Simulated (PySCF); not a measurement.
# UPBE0/STO-3G run of CaH (SMILES [CaH])

Aim: the energy change on altering one bond length of CaH at UPBE0/STO-3G, from 2 runs. 

The calculation is run with PySCF 2.14.0.

10 further runs of the same task are left out: 10 set aside as unsound or not needed.

**What is known from experiment.**

**Q: Where do the lowest electronic transitions lie?**
A: Laser-induced fluorescence on a cryogenic buffer-gas beam puts the 0-0 line to $A\,^2\Pi_{1/2}$ ($J'=1/2$) at $431.274552$ THz and that to $B\,^2\Sigma^+$ ($N'=0$) at $472.026689$ THz, each within $0.00006$ THz [1]. Both are single lines from the $N''=1$, $J''=3/2$, $F''=2$ level of $X\,^2\Sigma^+$, with the hyperfine structure of the upper states unresolved [1]. They are therefore not band origins.

**Q: What are the vibrational spacings?**
A: Differences between lines of the same experiment give $37.7718$ THz for $v=0$ to $1$ in the ground state and $36.6249$ THz for $v=1$ to $2$, both at $N=1$ [1]. The $v=0$ to $1$ spacing is $38.8393$ THz in $A\,^2\Pi_{1/2}$ and $37.3022$ THz in $B\,^2\Sigma^+$ [1]. A compiled harmonic frequency for the ground state of $^{40}\mathrm{Ca}^{1}\mathrm{H}$ is $1299\ \mathrm{cm^{-1}}$ [3]. This is the number to set beside a harmonic calculation, since anharmonicity lowers the first measured spacing by about $40\ \mathrm{cm^{-1}}$.

**Q: What is known of the geometry?**
A: The compiled equilibrium bond length, from molecular spectroscopy, is $2.0020$ Å [3]. Millimetre-wave absorption, on metal vapour reacted with hydrogen atoms, gives a compiled rotational constant $B_0 = 126.7729$ GHz for the main isotopologue [4]. $B_0$ includes zero-point motion and lies about 1% below the constant of the equilibrium structure.

**Q: What is the enthalpy of formation?**
A: Compiled values for the gas, formed from the elements, are $54.7$ kcal/mol at $298.15$ K and $55$ kcal/mol at 0 K [2].

**Q: What are the electron $g$ values?**
A: The compiled values are $g_\parallel - 2 = (13 \pm 4)\times10^{-4}$ and $g_\perp - 2 = (-34 \pm 4)\times10^{-4}$ [5]. They probably come from electron spin resonance of matrix-isolated molecules rather than of the free gas, so a small matrix shift may be included. They are counted from exactly 2, so a calculated shift from the free-electron value needs about $23\times10^{-4}$ added before comparison.

Sources

[1] "Probing the limits of optical cycling in a predissociative diatomic molecule" (2023, arXiv:2306.01184)
[2] a printed reference work, on thermochemical properties of cadmium and calcium compounds
[3] a printed reference work, on spectroscopic constants of diatomic molecules
[4] a printed reference work, on millimeter-wave rotational spectroscopy of metal-containing small molecules
[5] a printed reference work, on relativistic calculation of molecular electronic g-tensors

This is context; the session makes no direct comparison.

## 1. The structure to begin with

The species is CaH (2 atoms), meant as a doublet with charge 0. As SMILES, `[CaH]`. The coordinates come from a PBE0-D4/def2-TZVP relaxation.

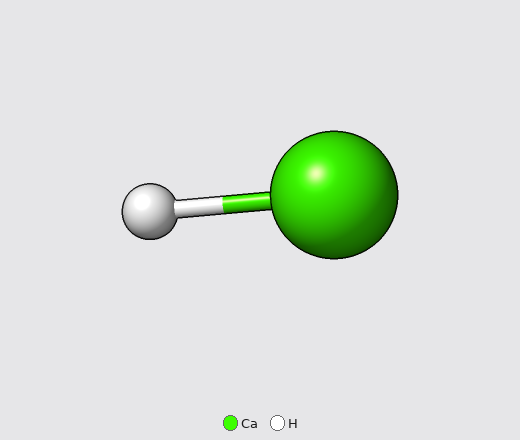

The structure, seen from a chosen angle (calcium green, hydrogen white).

## 2. The energy at UPBE0/STO-3G

The input, input.py:

```python
from pyscf import gto, dft

mol = gto.Mole()
mol.atom = '''
Ca     0.000000     0.000000     0.020040
H      0.000000     0.000000     2.009840
'''
mol.max_memory = 1860
mol.spin = 1
mol.verbose = 3
mol.charge = 0
mol.basis = 'sto-3g'
mol.build()

mf = dft.UKS(mol)
mf.xc = 'pbe0'
mf.conv_tol = 1e-10
mf.grids.level = 5
mf.kernel()
if not mf.converged:
    mf = mf.newton().run(mf.mo_coeff, mf.mo_occ)

e_tot = mf.e_tot
print('E(%s) = %.9f' % ('PBE0', e_tot))
```

On the command line:

```
$ OMP_NUM_THREADS=1 python input.py
```

Standard output:

```text
WARN: HOMO -0.0890539616469055 >= LUMO -0.0890539616469069

converged SCF energy = -671.07119740734  <S^2> = 0.75728937  2S+1 = 2.0072761
E(PBE0) = -671.071197407
```

Wall time 1.6 s (1 thread of Arm Neoverse V1, shared host); peak memory 0.16 GiB.

## 3. The distorted shape

The input, run.py:

```python
from pyscf import gto, dft

system = gto.M(
    atom=[
    ('Ca', (0.000000, 0.000000, -2.367760)),
    ('H', (-0.000000, -0.000000, 2.009840)),
],
    spin=1,
    verbose=3,
    basis='sto-3g',
    max_memory=1860,
    charge=0,
)

ks = dft.UKS(system, xc='pbe0')
ks.conv_tol = 1e-10
ks.grids.level = 5
ks.kernel()
if not ks.converged:
    ks = ks.newton().run(ks.mo_coeff, ks.mo_occ)

energy = ks.e_tot
print('E = %.10f Eh' % energy)
```

On the command line:

```
$ OMP_NUM_THREADS=1 python run.py
```

Standard output:

```text
WARN: HOMO -0.13563444916802 >= LUMO -0.135634449168018

converged SCF energy = -671.022291240173  <S^2> = 0.750054  2S+1 = 2.000054
E = -671.0222912402 Eh
```

Run time: 1.9 s. Hardware: 1 thread of Arm Neoverse V1, shared host; peak memory 0.17 GiB.

## 4. Summary of results

Level: UPBE0/STO-3G.

| quantity | value |
| --- | --- |
| first shape: total energy | -671.07120 Eh |
| first shape: dipole moment | 1.45 D |
| first shape: HOMO energy (highest over α and β) | -2.43 eV |
| first shape: LUMO energy (lowest over α and β) | 0.44 eV |
| first shape: ⟨S²⟩ | 0.757 |
| distorted shape: total energy | -671.02229 Eh |
| distorted shape: dipole moment | 0.02 D |
| distorted shape: HOMO energy (highest over α and β) | -3.00 eV |
| distorted shape: LUMO energy (lowest over α and β) | 2.34 eV |
| distorted shape: ⟨S²⟩ | 0.750 |
| energy change with the Ca1–H2 bond stretched from 1.990 to 4.378 Å | 1.331 eV |

**Reading.** With the Ca1–H2 bond stretched from 1.990 to 4.378 Å the energy rises by 1.33 eV (128 kJ/mol). The first shape isn't relaxed at this level, so the change isn't measured from a minimum. The minimal basis adds a large error of its own.
